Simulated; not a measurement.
# CH3F (singlet): B2PLYP, RPA-PBE over vertical spin and charge gaps and displaced geometries, cc-pVDZ, part 1 of 2

Aim: run CH3F (singlet) with these functionals over vertical spin and charge gaps and displaced geometries, and hold them against the top wave-function level at the same points.

Computed with an electronic-structure code, Gaussian basis. Level: cc-pVDZ, all electrons in the functionals, frozen cores in the correlation of double hybrids and RPA.

To be run: B2PLYP, RPA-PBE, at charge 0, singlet; charge 0, triplet; charge 1, doublet; displaced geometry v1; displaced geometry v2.

15 further runs of the same task are left out: 3 for a known fault of the program, 4 that didn't finish, 8 set aside as unsound or not needed.

**Experimental background.**

The species is fluoromethane, a symmetric top of C₃ᵥ symmetry, and most of the values are compiled ones from reference works. The compiled geometry has a C–F bond of 1.383 Å, a C–H bond of 1.100 Å and an H–C–H angle of 110.6° [6]; a rounded C–F length of 139 pm is also tabulated [10]. Hard X-ray diffraction on the fluid near and above its critical point gave a C–F distance of 1.416 ± 0.008 Å, independent of density [9]. This distance, called an equilibrium one in the source, comes from a Debye-equation fit with a separate displacement parameter [9]. It exceeds the compiled 1.383 Å by 0.033 Å, about four times its stated uncertainty, and is unusually long for this molecule, so it is a poor reference for the free-molecule geometry. The rotational constant B, perpendicular to the symmetry axis, is 25536.12 MHz [8]. An older microwave value of 0.851204 cm⁻¹ [7] is about 0.07% lower on conversion; the former is preferred because it matches the well-established ground-state constant.

The C–F stretch ν₃ of the isolated monomer lies at 1048.6 cm⁻¹ in the infrared [13]. An older compiled value puts the CH₃ deformation ν₂ at 1468 cm⁻¹ [14], but this figure is closer to the degenerate deformation ν₅, which lies slightly above ν₂, so the assignment is doubtful. The electric dipole moment is given as 6.19 × 10⁻³⁰ C m [1], 1.85 D [2] and 1.858 D [3], which agree to within 0.01 D. The mean static polarisability, from the dielectric constant, is 3.30 × 10⁻⁴⁰ C² m² J⁻¹ [1].

Photoelectron spectroscopy gives an adiabatic ionisation energy of 12.54 eV and a vertical one of 13.05 eV for the 2e orbital [4]; another compilation has 12.47 eV for the first ionisation energy [5]. The vertical value is the one to set beside a calculation at the fixed geometry of the neutral molecule. Core-level binding energies from X-ray photoelectron spectroscopy are 293.6 ± 0.2 eV for C 1s and 692.4 ± 0.2 eV for F 1s [11]. The proton affinity is 598.9 kJ/mol [12], and the C–F bond strength, for dissociation into CH₃ and F, is 460 kJ/mol [10]. Relative to a static calculation, anharmonicity lowers the C–F stretch by roughly 20–30 cm⁻¹, zero-point energy lowers the bond strength by roughly 25 kJ/mol, and the dielectric polarisability includes a positive vibrational part beyond the electronic one.

The compiled ¹H NMR shifts of the methyl protons are 4.26 ppm [18], 4.3 ppm [17] and 4.5 ppm [16], and the geminal ²J(H–H) coupling is −9.6 Hz [15]; these are suited only to coarse comparison.

Sources

[1] a printed reference work, on molecular polarisabilities and hyperpolarisabilities of small molecules
[2] a printed reference work, on gas-phase electric dipole moments of small molecules
[3] a printed reference work, on permittivity and dipole moments of gases
[4] a printed reference work, on ionization energies of small gas-phase molecules
[5] a printed reference work, on gas-phase proton affinities and ionisation energies
[6] a printed reference work, on calculated and experimental geometries of small molecules
[7] a printed reference work, on microwave rotational spectroscopy of symmetric top molecules
[8] a printed reference work, on rotational energy levels of symmetric rotor molecules
[9] "The structure of fluid trifluoromethane and methylfluoride" (2000, arXiv:cond-mat/0006157)
[10] a printed reference work, on naming, properties and preparation of alkyl halides
[11] a printed reference work, on core-level binding energies of small gas molecules
[12] a printed reference work, on gas-phase proton affinities of small molecules
[13] a printed reference work, on infrared predissociation spectroscopy of size-selected molecular clusters
[14] a printed reference work, on photoelectron spectra of fluoromethanes and halogenated ethane
[15] a printed reference work, on geminal proton coupling constants in NMR spectroscopy
[16] a printed reference work, on proton NMR chemical shifts of organic groups
[17] a printed reference work, on proton NMR shifts, units and azeotrope tables
[18] a printed reference work, on proton NMR chemical shifts and substituent effects

Compared below:

From a printed reference work, data compilation, for the gas of CH3F: ionisation energy 13.05 eV (vertical).

How close the calculation comes is told below.

## Step 1: What is computed

The geometry is a PBE0/def2-TZVP stationary point (not a proven minimum).

5 atoms, charge 0, spin multiplicity 1.

Atoms are counted from 1 here; the program's logs count them from 0.

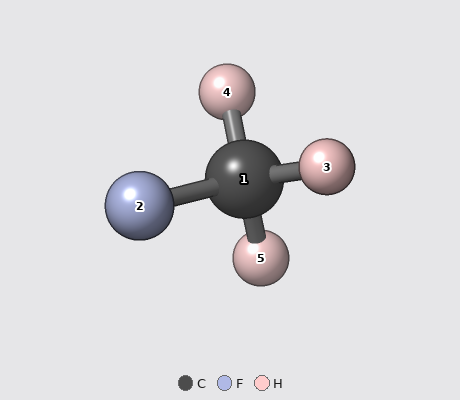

The geometry (carbon dark grey, fluorine light blue, hydrogen pink); atoms are numbered from 1 in the order of the file.

No dispersion term is added.

The geometry shown and the zero of energy belong to the point charge 0, singlet. The yardstick, RCCSDT(Q), and other wave-function levels (R restricted, U unrestricted, valence and pair active spaces) come from earlier runs.

## Step 2: B2PLYP, charge 0, singlet

Contents of in.yaml:

```yaml
crystal:
  periodic: [false, false, false]
  atoms:
    - {symbol: C, position_ang: [-0.736572, -0.007618, 0.003592]}
    - {symbol: F, position_ang: [0.639728, 0.006617, -0.003120]}
    - {symbol: H, position_ang: [-1.104340, 1.020951, 0.007133]}
    - {symbol: H, position_ang: [-1.083963, -0.528956, 0.898437]}
    - {symbol: H, position_ang: [-1.092714, -0.525930, -0.889569]}
basis:
  gaussian: {orbitals: cc-pVDZ}
hamiltonian: {xc: {name: B2PLYP}}
correlation: {electrons: outside_noble_gas}
```

On the command line:

```bash
dft run in.yaml --threads 1 --pin off --events-out ev --progress --plain --max-ram 2393MiB
```

What it wrote:

```text
Functional definition: B2PLYP
  name "B2PLYP"
  cite "Grimme, J. Chem. Phys. 124, 034108 (2006) doi:10.1063/1.2148954"
  cite "Becke, Phys. Rev. A 38, 3098 (1988) doi:10.1103/PhysRevA.38.3098"
  cite "Lee, Yang & Parr, Phys. Rev. B 37, 785 (1988) doi:10.1103/PhysRevB.37.785"
  parameter a = 0.53
  parameter c = 0.27
  exchange = (1 - a)*b88_x + a*exact_x
  correlation = (1 - c)*lyp_c + c*(mp2_os + mp2_ss)
386 factors; integrals over basis functions are off by at most 1.2e-3 eV
mean field evaluation 1: about -3795.4360 eV, gradient 2.1e1 eV
mean field evaluation 2: about -3795.4341 eV, gradient 2.1e1 eV
mean field evaluation 4: about -3796.2413 eV, gradient 1.9e0 eV
mean field evaluation 8: about -3796.2472 eV, gradient 7.3e-3 eV
mean field evaluation 16: about -3796.2472 eV, gradient 9.4e-7 eV
mean field -3796.24720651 eV, -139.5095116503 hartree, gradient 9.4e-7 eV, S^2 0.000000; 0 other end points of the search recorded, 0 dependent functions left out
2 core orbitals not correlated: weight in the atoms' cores, before any rotation towards them, 1.000 or more for the frozen orbitals, at most 0.000 for the correlated occupied ones
reference -3796.24729624 eV, -139.5095149479 hartree; 7, 7 occupied and 34, 34 virtual orbitals, 386 factors
second order -10.84409373 eV of doubles, -0.00000000 eV of singles
Total energy: -3799.17520154 eV, -139.6171134833 hartree
```

Wall time 0.63 s (1 thread of Arm Neoverse V2, shared host).

## Step 3: B2PLYP, charge 0, triplet

Changes to in.yaml since step 2:

```diff
@@ -10,2 +10,3 @@
   gaussian: {orbitals: cc-pVDZ}
+magnetization: {spin_polarized: true, initial_magnetization: 2}
 hamiltonian: {xc: {name: B2PLYP}}
```

Same command.

What it wrote, cut to the lines that bear on the results:

```text
Functional definition: B2PLYP
  name "B2PLYP"
  cite "Grimme, J. Chem. Phys. 124, 034108 (2006) doi:10.1063/1.2148954"
  cite "Becke, Phys. Rev. A 38, 3098 (1988) doi:10.1103/PhysRevA.38.3098"
  cite "Lee, Yang & Parr, Phys. Rev. B 37, 785 (1988) doi:10.1103/PhysRevB.37.785"
[...]
386 factors; integrals over basis functions are off by at most 1.2e-3 eV
[...]
mean field -3786.09558272 eV, -139.1364463571 hartree, gradient 2.2e-9 eV, S^2 2.007355; 10 other end points of the search recorded, 0 dependent functions left out
2 core orbitals not correlated: weight in the atoms' cores, before any rotation towards them, 1.000 or more for the frozen orbitals, at most 0.000 for the correlated occupied ones
reference -3786.09568579 eV, -139.1364501448 hartree; 8, 6 occupied and 33, 35 virtual orbitals, 386 factors
second order -11.13806697 eV of doubles, -0.00000000 eV of singles
Total energy: -3789.10296387 eV, -139.2469655759 hartree
```

It took 14 s on 1 thread of Arm Neoverse V2, shared host.

From the report: ⟨S²⟩ of the determinant 2.007 (pure triplet: 2.00).

From charge 0, singlet: +10.072 eV.

## Step 4: B2PLYP, charge 1, doublet

Changes to in.yaml since step 3:

```diff
@@ -10,3 +10,4 @@
   gaussian: {orbitals: cc-pVDZ}
-magnetization: {spin_polarized: true, initial_magnetization: 2}
+total_charge: 1
+magnetization: {spin_polarized: true, initial_magnetization: 1}
 hamiltonian: {xc: {name: B2PLYP}}
```

The command is unchanged.

What it wrote, cut to the lines that bear on the results:

```text
Functional definition: B2PLYP
  name "B2PLYP"
  cite "Grimme, J. Chem. Phys. 124, 034108 (2006) doi:10.1063/1.2148954"
  cite "Becke, Phys. Rev. A 38, 3098 (1988) doi:10.1103/PhysRevA.38.3098"
  cite "Lee, Yang & Parr, Phys. Rev. B 37, 785 (1988) doi:10.1103/PhysRevB.37.785"
[...]
386 factors; integrals over basis functions are off by at most 1.2e-3 eV
[...]
mean field -3783.50902497 eV, -139.0413921131 hartree, gradient 1.6e-9 eV, S^2 0.757909; 4 other end points of the search recorded, 0 dependent functions left out
2 core orbitals not correlated: weight in the atoms' cores, before any rotation towards them, 1.000 or more for the frozen orbitals, at most 0.000 for the correlated occupied ones
reference -3783.50910413 eV, -139.0413950223 hartree; 7, 6 occupied and 34, 35 virtual orbitals, 386 factors
second order -10.51082127 eV of doubles, -0.00000000 eV of singles
Total energy: -3786.34702587 eV, -139.1456867227 hartree
```

Wall time 8 s (1 thread of Arm Neoverse V2, shared host).

From the report: ⟨S²⟩ of the determinant 0.758 (pure doublet: 0.75).

From charge 0, singlet: +12.828 eV.

## Step 5: B2PLYP, displaced geometry v1

Contents of in.yaml:

```yaml
crystal:
  periodic: [false, false, false]
  atoms:
    - {symbol: C, position_ang: [-0.732951, 0.000799, 0.014355]}
    - {symbol: F, position_ang: [0.642516, -0.001108, -0.003510]}
    - {symbol: H, position_ang: [-1.053588, 1.072536, -0.035870]}
    - {symbol: H, position_ang: [-1.135988, -0.540186, 0.885236]}
    - {symbol: H, position_ang: [-1.187124, -0.520980, -0.954259]}
basis:
  gaussian: {orbitals: cc-pVDZ}
hamiltonian: {xc: {name: B2PLYP}}
correlation: {electrons: outside_noble_gas}
```

The command is unchanged.

What it wrote, cut to the lines that bear on the results:

```text
Functional definition: B2PLYP
  name "B2PLYP"
  cite "Grimme, J. Chem. Phys. 124, 034108 (2006) doi:10.1063/1.2148954"
  cite "Becke, Phys. Rev. A 38, 3098 (1988) doi:10.1103/PhysRevA.38.3098"
  cite "Lee, Yang & Parr, Phys. Rev. B 37, 785 (1988) doi:10.1103/PhysRevB.37.785"
[...]
387 factors; integrals over basis functions are off by at most 1.1e-3 eV
[...]
mean field -3796.07716246 eV, -139.5032626470 hartree, gradient 2.6e-6 eV, S^2 0.000000; 0 other end points of the search recorded, 0 dependent functions left out
2 core orbitals not correlated: weight in the atoms' cores, before any rotation towards them, 1.000 or more for the frozen orbitals, at most 0.000 for the correlated occupied ones
reference -3796.07725148 eV, -139.5032659185 hartree; 7, 7 occupied and 34, 34 virtual orbitals, 387 factors
second order -10.96030404 eV of doubles, -0.00000000 eV of singles
Total energy: -3799.03653357 eV, -139.6120175294 hartree
```

Wall time 0.63 s (1 thread of Arm Neoverse V2, shared host).

From charge 0, singlet: +0.139 eV.

(Continued in part 2 of 2.)
